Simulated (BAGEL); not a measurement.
# One shape, several levels: C3H2O (propiolaldehyde)

We compute a comparison of 3 runs (HF/STO-3G, B3LYP/6-31G*, PBE0/def2-SVP) of C3H2O (propiolaldehyde). 

The calculation is run with BAGEL 1.2.2.

1 further run of the same task is left out (set aside as unsound or not needed).

**What is known from experiment.**

Propynal (HC≡C–CHO), free molecule: measured structure, rotational constants and dipole moment

Rotational spectroscopy gives the most precise data. A least-squares fit to Fourier-transform microwave and millimetre-wave lines of the main isotopologue in the gas phase, new lines being combined with literature ones, yields A = 68035.25798 ± 0.00032 MHz, B = 4826.223741 ± 0.000022 MHz and C = 4499.591856 ± 0.000023 MHz (S reduction, Iʳ representation) [2]. An earlier fit tabulated beside it differs by about 1 kHz in A and 0.1 kHz in B and C [2]. The constants belong to the ground vibrational state, and zero-point motion changes them by far more than these uncertainties, so constants computed from an equilibrium geometry need a vibrational correction before comparison.

Electron diffraction on the gas, analysed together with microwave data, gives the individual bond lengths and angles. A reference work lists these thermal-average (r_g) distances from a 1972 study: C≡C 1.211 ± 0.006 Å, C=O 1.214 ± 0.005 Å, C–C 1.4527 ± 0.0023 Å, acetylenic C–H 1.085 ± 0.007 Å and aldehyde C–H 1.130 ± 0.006 Å [1]. The C≡C and C=O lengths differ by less than their uncertainties, whereas the aldehyde C–H bond is clearly longer than the acetylenic one.

The angles from the same study refer to the zero-point average structure: C–C=O is 124.2 ± 0.2°, O=C–H 122.1 ± 0.8° and C≡C–C 178.6 ± 0.3° [1]. The chain is thus slightly bent, with the triple bond anti to C=O [1]. Because distances and angles are averaged differently, they do not form a single consistent geometry.

For the total electric dipole moment, a reference work gives 2.47 D [3], slightly above the usual value of about 2.4 D.

Sources

[1] a printed reference work, on gas-phase structures of small organic molecules
[2] "High Spectral Resolution Observations of Propynal (HCCCHO) towards TMC-1 from the GOTHAM Large Program on the Green Bank Telescope" (2024, arXiv:2409.16435)
[3] a printed reference work, on electric dipole moments of carbon-containing molecules

The runs below aren't set against these values.

### 1 The system as given

The species is C3H2O (6 atoms), meant as a singlet with charge 0. As SMILES, `C#CC=O`. The shape is that of a PBE0-D4/def2-TZVP optimisation.

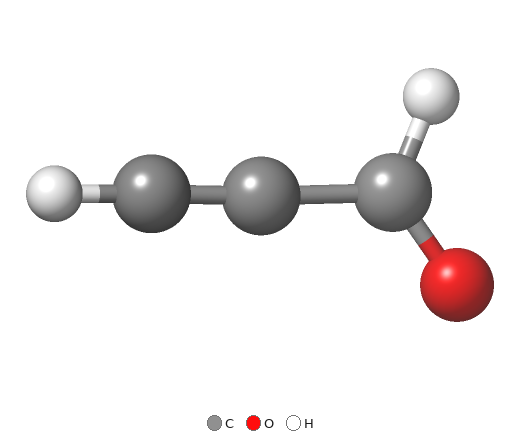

Viewed from a chosen angle; carbon grey, oxygen red, hydrogen white.

### 2 The energy at HF/STO-3G (run 1)

File job.json:

```json
{ "bagel": [

{
  "title": "molecule",
  "basis": "sto-3g",
  "df_basis": "qzvpp-jkfit",
  "angstrom": "false",
  "geometry": [
    { "atom": "C", "xyz": [    -0.68426983,     2.01879442,    -1.94981942 ] },
    { "atom": "C", "xyz": [    -0.18179165,     0.38852769,    -0.45088865 ] },
    { "atom": "C", "xyz": [     0.51551729,    -1.50214330,     1.38781487 ] },
    { "atom": "O", "xyz": [    -0.60301161,    -3.45800984,     1.68072242 ] },
    { "atom": "H", "xyz": [    -1.15896903,     3.44383689,    -3.29095805 ] },
    { "atom": "H", "xyz": [     2.19208230,    -1.01232628,     2.53601246 ] }
  ]
},

{ "title": "hf", "df": "false" },

{ "title": "print", "file": "orbitals.molden", "orbitals": "true" }

]}
```

The run is started by

```sh
$ BAGEL_NUM_THREADS=1 BAGEL job.json > job.out
```

What it wrote:

```text
* using 1 threads per process

  ===============================================================
  ===============================================================

  *** Geometry ***

  { "atom" : "C", "xyz" : [     -0.684270,      2.018794,     -1.949819 ] },
  { "atom" : "C", "xyz" : [     -0.181792,      0.388528,     -0.450889 ] },
  { "atom" : "C", "xyz" : [      0.515517,     -1.502143,      1.387815 ] },
  { "atom" : "O", "xyz" : [     -0.603012,     -3.458010,      1.680722 ] },
  { "atom" : "H", "xyz" : [     -1.158969,      3.443837,     -3.290958 ] },
  { "atom" : "H", "xyz" : [      2.192082,     -1.012326,      2.536012 ] },

  Number of auxiliary basis functions:      338

  Since a DF basis is specified, we compute 2- and 3-index integrals:
    o Being stored without compression. Storage requirement is 0.001 GB

  Number of basis functions:       22
  Number of electrons      :       28

    * METHOD: MOLECULE                             0.06

  *** RHF ***

  === Nuclear Repulsion ===
    89.2712707314

      * DIIS with orbital gradients will be used.

  === RHF iteration (sto-3g) ===
      0       -186.67090564          0.04369210           0.02
      1       -187.02760233          0.01697454           0.02
      2       -187.07181925          0.00680251           0.02
[... 14 lines of this table left out ...]
     17       -187.08127739          0.00000001           0.01
    * SCF iteration converged.

    * Permanent dipole moment:
           (   -0.271373,    -0.605157,     0.155924) a.u.

    * METHOD: HF                                   0.31

    * METHOD: PRINT                                0.00

  ===============================================================
```

It took 0.54 s on 1 thread of Arm Neoverse V2, shared host.

### 3 Energy and forces at B3LYP/6-31G(d) (density fitting with qzvpp-jkfit, Cartesian functions) (run 2)

File calc.json:

```json
{ "bagel" : [

{
  "title" : "molecule",
  "basis" : "6-31gs.json",
  "df_basis" : "qzvpp-jkfit",
  "cartesian" : true,
  "geometry" : [
    { "atom" : "C", "xyz" : [    -0.68426983,     2.01879442,    -1.94981942 ] },
    { "atom" : "C", "xyz" : [    -0.18179165,     0.38852769,    -0.45088865 ] },
    { "atom" : "C", "xyz" : [     0.51551729,    -1.50214330,     1.38781487 ] },
    { "atom" : "O", "xyz" : [    -0.60301161,    -3.45800984,     1.68072242 ] },
    { "atom" : "H", "xyz" : [    -1.15896903,     3.44383689,    -3.29095805 ] },
    { "atom" : "H", "xyz" : [     2.19208230,    -1.01232628,     2.53601246 ] }
  ]
},

{
  "title" : "force",
  "method" : [
    { "title" : "ks", "xc_func" : "b3lyp", "charge" : 0 }
  ]
}

]}
```

The basis set 6-31G* is read from a file made from the Basis Set Exchange's data (not shown).

The run is started by

```sh
$ BAGEL_NUM_THREADS=1 BAGEL calc.json > calc.out
```

What it wrote:

```text
* using 1 threads per process

  ===============================================================
  ===============================================================

  Cartesian basis functions are used
  *** Geometry ***

[... 21 lines left out ...]
    * Removing 9268 points whose weight is below 1.00e-10
[... 13 lines left out ...]
    * SCF iteration converged.
[... 1 line left out ...]
    * Permanent dipole moment:
[... 30 lines left out ...]
    * METHOD: FORCE                                6.05

  ===============================================================
```

It took 6.6 s on 1 thread of Arm Neoverse V2, shared host; peak memory 0.58 GiB.

### 4 Energy and gradient at PBE0/def2-SVP (density fitting with qzvpp-jkfit) (run 3)

File input.json:

```json
{ "bagel" : [

{
  "title" : "molecule",
  "basis" : "svp",
  "df_basis" : "qzvpp-jkfit",
  "angstrom" : false,
  "geometry" : [
    { "atom" : "C", "xyz" : [ -0.68426983,  2.01879442, -1.94981942 ] },
    { "atom" : "C", "xyz" : [ -0.18179165,  0.38852769, -0.45088865 ] },
    { "atom" : "C", "xyz" : [  0.51551729, -1.50214330,  1.38781487 ] },
    { "atom" : "O", "xyz" : [ -0.60301161, -3.45800984,  1.68072242 ] },
    { "atom" : "H", "xyz" : [ -1.15896903,  3.44383689, -3.29095805 ] },
    { "atom" : "H", "xyz" : [  2.19208230, -1.01232628,  2.53601246 ] }
  ]
},
{
  "title" : "force",
  "method" : [
    {
      "title" : "ks",
      "xc_func" : "pbe0"
    }
  ]
}

]}
```

The run is started by

```sh
$ BAGEL_NUM_THREADS=1 BAGEL input.json > input.out
```

What it wrote:

```text
* using 1 threads per process

  ===============================================================
  ===============================================================

  *** Geometry ***

[... 21 lines left out ...]
    * Removing 9268 points whose weight is below 1.00e-10
[... 13 lines left out ...]
    * SCF iteration converged.
[... 1 line left out ...]
    * Permanent dipole moment:
[... 30 lines left out ...]
    * METHOD: FORCE                                5.33

  ===============================================================
```

Run time: 5.7 s. Hardware: 1 thread of Arm Neoverse V2, shared host; peak memory 0.59 GiB.

### 5 The series

| run | level | integral approximation | Cartesian functions | energy (Eh) | dipole moment (D) | wall time |
| --- | --- | --- | --- | --- | --- | --- |
| 1 | HF/STO-3G | none | no | -187.081277 | 1.73 | 0.54 s |
| 2 | B3LYP/6-31G* (density fitting with qzvpp-jkfit, Cartesian functions) | qzvpp-jkfit | yes | -190.645107 | 2.84 | 6.6 s |
| 3 | PBE0/def2-SVP (density fitting with qzvpp-jkfit) | qzvpp-jkfit | no | -190.281289 | 2.80 | 5.7 s |

### 6 Results

| quantity | value |
| --- | --- |
| run 3: total energy | -190.28129 Eh |
| run 3: dipole moment | 2.80 D |
| run 3: largest force on an atom | 0.926 eV/Å |

**Reading.** The dipole moment (its size) runs from 1.73 D (HF/STO-3G) to 2.84 D (B3LYP/6-31G*). The two ends differ in method and basis. Totals of different functionals can't be ranked against each other. In run 1 the basis is minimal, so the values are rough. All runs together took 13 s, the longest 6.6 s.
